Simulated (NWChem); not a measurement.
# triplet C3H5N at 5 levels

Wanted: a comparison of 5 runs (UHF/STO-3G, UB3LYP/6-31G*, UB3LYP/def2-SVPD, UM06-2X/def2-SVPD) of triplet C3H5N. 

The results are computed with NWChem 7.3.0.

3 further runs of the same task are left out: 2 that didn't finish, 1 set aside as unsound or not needed. Runs told in other sessions of the task aren't counted.

**What is known from experiment.**

Ethyl cyanide is an asymmetric top close to the prolate limit [1]. For the parent isotopologue in its ground vibrational state, rotational spectroscopy gives A = 27663.68206 ± 0.00052 MHz, B = 4714.187784 ± 0.000080 MHz and C = 4235.085063 ± 0.000074 MHz, quoted from earlier work [1].

Three species carrying two ¹³C atoms were measured by submillimetre spectroscopy on enriched gas at room temperature and about 10 Pa [1]. Their ground-state constants A, B and C, rounded to 0.001 MHz, are:

- CH₃¹³CH₂¹³CN: 27021.859, 4673.124 and 4186.642 MHz [1]
- ¹³CH₃CH₂¹³CN: 27314.275, 4572.984 and 4112.859 MHz [1]
- ¹³CH₃¹³CH₂CN: 26713.800, 4584.330 and 4107.934 MHz [1]

The standard deviations for these three species are below 0.0003 MHz for A and below 0.00004 MHz for B and C [1]. All four sets refer to Watson's S reduction in the Iʳ representation [1]. Relative to the parent, A falls by 349.407 MHz in ¹³CH₃CH₂¹³CN and by 949.882 MHz in ¹³CH₃¹³CH₂CN; such differences test a computed geometry with much of the vibrational contribution cancelled.

The constants themselves are averages over zero-point motion. They generally lie below those of the static equilibrium structure, by roughly 1 % or less, which is still far more than the experimental uncertainty.

The dipole moment of the parent species has components of 3.816 ± 0.003 D along the a inertial axis and 1.235 ± 0.001 D along the b axis, both quoted from earlier work [1]. The large moment is attributed to the cyano group [1]. A compiled total moment of 4.02 D [3] agrees with the vector sum of these components to about 0.01 D.

The compiled standard enthalpy of formation of the gas is 51.7 kJ/mol [2]. For breaking the CH₃–CH₂CN bond, a compiled enthalpy at 298 K is 336.4 ± 4.2 kJ/mol [4]; this is an older value, and later work is somewhat higher. Loss of zero-point energy on dissociation, only partly offset by thermal terms, places the bond enthalpy roughly 30 kJ/mol below the purely electronic dissociation energy.

Sources

[1] "Spectroscopic study and astronomical detection of doubly 13C-substituted ethyl cyanide" (2016, arXiv:1604.03256)
[2] a printed reference work, on standard thermodynamic properties of chemical substances
[3] a printed reference work, on electric dipole moments of carbon-containing molecules
[4] a printed reference work, on bond dissociation energies of polyatomic molecules

The runs below aren't set against these values.

## (1) The structure to begin with

The species is C3H5N (9 atoms), meant as a triplet with charge 0. As SMILES of the parent species, `CCC#N`. The coordinates come from a PBE0-D4/def2-TZVP relaxation. That shape belongs to the parent species and isn't relaxed for this state.

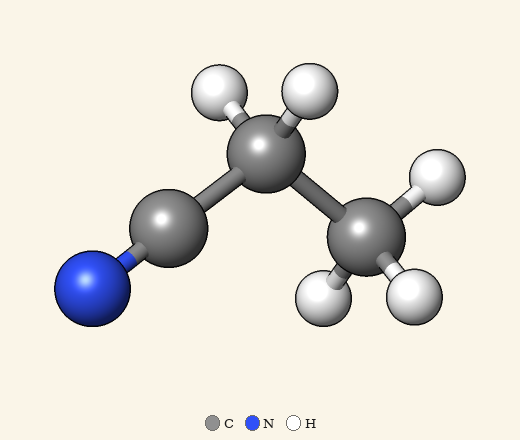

Viewed from a chosen angle; carbon grey, nitrogen blue, hydrogen white.

## (2) The energy at UHF/STO-3G (run 1)

calc.nw

```
start calc
title "C3H5N"
memory 2200 mb

geometry units bohr noautosym nocenter noautoz
 C  -0.76823036  1.56461764 -0.82802130
 C  -0.22134362 -0.60172659  0.99443058
 C   1.85334890 -2.19119413  0.14199402
 N   3.49682481 -3.42554434 -0.56122976
 H  -1.28100755  0.84807129 -2.69097000
 H  -2.33163858  2.70255402 -0.11381820
 H   0.88076355  2.78224377 -1.04052100
 H  -1.88825214 -1.80100348  1.22839757
 H   0.25949719  0.12194403  2.86971920
end

basis spherical bse
 * library STO-3G
end

scf
 triplet
 uhf
 thresh 1e-08
 maxiter 80
 print low
end

task scf energy
```

On the command line:

```
$ nwchem calc.nw > calc.out
```

The log of the run:

```text
[...]
  functions       =    25
[...]
  wavefunction    = UHF
[...]
         Total SCF energy =   -168.611564352647
      One electron energy =   -432.705532430152
      Two electron energy =    160.737588888833
 Nuclear repulsion energy =    103.356379188671
                       Sz =      1.0000
                 Sz(Sz+1) =      2.0000
                      S^2 =      2.0125
[...]
```

Wall time 5.4 s (1 thread of Intel Xeon 6975P-C (Granite Rapids), shared host); peak memory 0.1 GiB.

## (3) The energy at UB3LYP/6-31G(d) (spherical functions) (run 2)

calc.nw

```
echo
start calc
title "C3H5N"
memory total 2200 mb

geometry units au noautosym nocenter noautoz
   C  -0.76823036  1.56461764 -0.82802130
   C  -0.22134362 -0.60172659  0.99443058
   C   1.85334890 -2.19119413  0.14199402
   N   3.49682481 -3.42554434 -0.56122976
   H  -1.28100755  0.84807129 -2.69097000
   H  -2.33163858  2.70255402 -0.11381820
   H   0.88076355  2.78224377 -1.04052100
   H  -1.88825214 -1.80100348  1.22839757
   H   0.25949719  0.12194403  2.86971920
end

basis spherical bse
   * library 6-31G*
end

dft
   xc b3lyp
   mult 3
   grid xfine
   convergence energy 1e-08
   iterations 100
   mulliken
   print medium
end

task dft energy
```

On the command line:

```
$ nwchem calc.nw > calc.out
```

The log of the run:

```text
[...]
          Wavefunction type:  spin polarized.
          No. of atoms     :     9
          No. of electrons :    30
[...]
          Charge           :     0
          Spin multiplicity:     3
[...]
          AO basis - number of functions:    66
[...]
              XC Information
              --------------
                         B3LYP Method XC Potential
                     Hartree-Fock (Exact) Exchange  0.200
                        Slater Exchange Functional  0.800 local
                    Becke 1988 Exchange Functional  0.720 non-local
              Lee-Yang-Parr Correlation Functional  0.810
                  VWN I RPA Correlation Functional  0.190 local
[...]
 d= 0,ls=0.0,diis     1   -171.6555058564 -2.75D+02  7.27D-02  1.63D-01     3.2
[...]
 d= 0,ls=0.0,diis    14   -171.7891704295 -6.50D-09  2.33D-06  1.42D-09    42.7
[...]
         Total DFT energy =     -171.789170429464
      One electron energy =     -434.684805693056
           Coulomb energy =      184.614166718732
    Exchange-Corr. energy =      -25.074910643810
 Nuclear repulsion energy =      103.356379188671
[...]
      Total Density - Mulliken Population Analysis
     ---------------------------------------------
    Atom       Charge   Shell Charges
 -----------   ------   -------------------------------------------------------
    1 C    6     6.41   2.00  0.68  2.12  0.61  0.97  0.03
    2 C    6     6.35   2.00  0.67  2.11  0.57  0.95  0.05
    3 C    6     5.79   2.00  0.70  2.00  0.36  0.68  0.05
    4 N    7     7.29   2.00  0.85  2.28  0.90  1.22  0.04
    5 H    1     0.84   0.53  0.32
    6 H    1     0.88   0.53  0.35
    7 H    1     0.84   0.53  0.32
    8 H    1     0.80   0.51  0.29
    9 H    1     0.80   0.51  0.29
[...]
      <S2> =      2.0048 (Exact =     2.0000)
[...]
```

Wall time 43 s (1 thread of Intel Xeon 6975P-C (Granite Rapids), shared host); peak memory 0.14 GiB.

## (4) The energy at UB3LYP/6-31G(d) (Cartesian functions) (run 3)

m1.nw

```
start m1
memory 2200 mb
charge 0
geometry units angstroms noautosym nocenter noautoz
C     -0.406530     0.827960    -0.438170
C     -0.117130    -0.318420     0.526230
C      0.980750    -1.159530     0.075140
N      1.850440    -1.812720    -0.296990
H     -0.677880     0.448780    -1.424000
H     -1.233850     1.430130    -0.060230
H      0.466080     1.472300    -0.550620
H     -0.999220    -0.953050     0.650040
H      0.137320     0.064530     1.518590
end
basis cartesian
* library 6-31G*
end
dft
xc b3lyp
mult 3
grid xfine
convergence energy 1e-08
maxiter 100
mulliken
noprint "final vectors analysis"
end
task dft energy
```

On the command line:

```
$ nwchem m1.nw > m1.out
```

The log of the run:

```text
[...]
          Wavefunction type:  spin polarized.
          No. of atoms     :     9
          No. of electrons :    30
[...]
          Charge           :     0
          Spin multiplicity:     3
[...]
          AO basis - number of functions:    70
[...]
              XC Information
              --------------
                         B3LYP Method XC Potential
                     Hartree-Fock (Exact) Exchange  0.200
                        Slater Exchange Functional  0.800 local
                    Becke 1988 Exchange Functional  0.720 non-local
              Lee-Yang-Parr Correlation Functional  0.810
                  VWN I RPA Correlation Functional  0.190 local
[...]
 d= 0,ls=0.0,diis     1   -171.6577197409 -2.75D+02  6.92D-02  1.92D-01     3.4
[...]
 d= 0,ls=0.0,diis    14   -171.7932411567  2.07D-09  2.93D-06  2.17D-09    46.6
[...]
         Total DFT energy =     -171.793241156729
      One electron energy =     -434.666898573485
           Coulomb energy =      184.561170594730
    Exchange-Corr. energy =      -25.043899795847
 Nuclear repulsion energy =      103.356386617872
[...]
      Total Density - Mulliken Population Analysis
     ---------------------------------------------
    Atom       Charge   Shell Charges
 -----------   ------   -------------------------------------------------------
    1 C    6     6.41   1.99  0.69  2.12  0.61  0.97  0.03
    2 C    6     6.35   1.99  0.68  2.11  0.59  0.94  0.03
    3 C    6     5.65   1.99  0.73  2.00  0.34  0.58  0.00
    4 N    7     7.42   1.99  0.84  2.28  1.12  1.21 -0.02
    5 H    1     0.84   0.53  0.32
    6 H    1     0.88   0.53  0.35
    7 H    1     0.84   0.53  0.32
    8 H    1     0.80   0.51  0.29
    9 H    1     0.80   0.51  0.29
[...]
      <S2> =      2.0048 (Exact =     2.0000)
[...]
```

Run time: 47 s. Hardware: 1 thread of Intel Xeon 6975P-C (Granite Rapids), shared host; peak memory 0.14 GiB.

Run 4 isn't shown in full; the table further down has it.

## (5) A single-point energy at UM06-2X/def2-SVPD (run 5)

work.nw

```
start work
title "C3H5N M06-2X"
memory stack 880 mb heap 220 mb global 1100 mb

geometry units angstrom noautosym nocenter noautoz
 C       -0.406530       0.827960      -0.438170
 C       -0.117130      -0.318420       0.526230
 C        0.980750      -1.159530       0.075140
 N        1.850440      -1.812720      -0.296990
 H       -0.677880       0.448780      -1.424000
 H       -1.233850       1.430130      -0.060230
 H        0.466080       1.472300      -0.550620
 H       -0.999220      -0.953050       0.650040
 H        0.137320       0.064530       1.518590
end

basis spherical bse
 * library def2-SVPD
end

dft
 xc m06-2x
 mult 3
 grid fine
 convergence energy 1e-08
 maxiter 100
 mulliken
end

task dft energy
```

On the command line:

```
$ nwchem work.nw > work.out
```

The log of the run:

```text
[...]
          Wavefunction type:  spin polarized.
          No. of atoms     :     9
          No. of electrons :    30
[...]
          Charge           :     0
          Spin multiplicity:     3
[...]
          AO basis - number of functions:   120
[...]
              XC Information
              --------------
                       M06-2X Method XC Functional
                     Hartree-Fock (Exact) Exchange  0.540
                        M06-2X Exchange Functional  1.000
                      M06-2X Correlation Potential  1.000
[...]
 d= 0,ls=0.0,diis     1   -171.4626214108 -2.75D+02  3.06D-02  1.21D-01     3.8
[...]
 d= 0,ls=0.0,diis    18   -171.5823063975  3.90D-09  2.08D-06  5.49D-10    65.1
[...]
         Total DFT energy =     -171.582306397491
      One electron energy =     -434.113017197516
           Coulomb energy =      184.073380573079
    Exchange-Corr. energy =      -24.899056390926
 Nuclear repulsion energy =      103.356386617872
[...]
      Total Density - Mulliken Population Analysis
     ---------------------------------------------
    Atom       Charge   Shell Charges
 -----------   ------   -------------------------------------------------------
    1 C    6     5.71   1.99  0.91 -0.34  0.19  2.12  0.70  0.03  0.12
    2 C    6     6.29   1.99  0.91 -0.21  0.10  2.11  0.97  0.04  0.39
    3 C    6     5.98   1.99  0.97  0.17 -0.09  2.03  0.71  0.06  0.15
    4 N    7     7.13   1.99  1.10  0.63  0.21  2.24  0.90  0.03  0.04
    5 H    1     0.99   0.76  0.18  0.02  0.03
    6 H    1     0.95   0.76  0.16  0.02  0.01
    7 H    1     0.99   0.76  0.18  0.02  0.03
    8 H    1     0.97   0.75  0.19  0.02  0.02
    9 H    1     0.97   0.75  0.19  0.02  0.02
[...]
      <S2> =      2.0075 (Exact =     2.0000)
[...]
```

Run time: 66 s. Hardware: 1 thread of Intel Xeon 6975P-C (Granite Rapids), shared host; peak memory 0.12 GiB.

## (6) All runs side by side

| run | level | iteration cap | module | energy (Eh) | ⟨S²⟩ | wall time |
| --- | --- | --- | --- | --- | --- | --- |
| 1 | UHF/STO-3G | 80 | scf | -168.611564 | 2.013 | 5.4 s |
| 2 | UB3LYP/6-31G* (spherical functions) | 100 | dft | -171.789170 | 2.005 | 43 s |
| 3 | UB3LYP/6-31G* (Cartesian functions) | 100 | dft | -171.793241 | 2.005 | 47 s |
| 4 | UB3LYP/def2-SVPD | 100 | dft | -171.678571 | 2.006 | 49 s |
| 5 | UM06-2X/def2-SVPD | 100 | dft | -171.582306 | 2.007 | 66 s |

## (7) Results

| quantity | value |
| --- | --- |
| run 5: total energy | -171.58231 Eh |
| run 5: dipole moment | 2.94 D |
| run 5: HOMO energy (highest over α and β) | -3.40 eV |
| run 5: ⟨S²⟩ | 2.007 |

**Reading.** Over runs 2, 3, 4, 5 the dipole moment (its size) runs from 2.68 D (UB3LYP/def2-SVPD) to 2.94 D (UM06-2X/def2-SVPD). Totals of different functionals can't be ranked against each other. In run 1 the basis is minimal, so the values are rough. All runs together took 3.5 min, the longest 66 s.
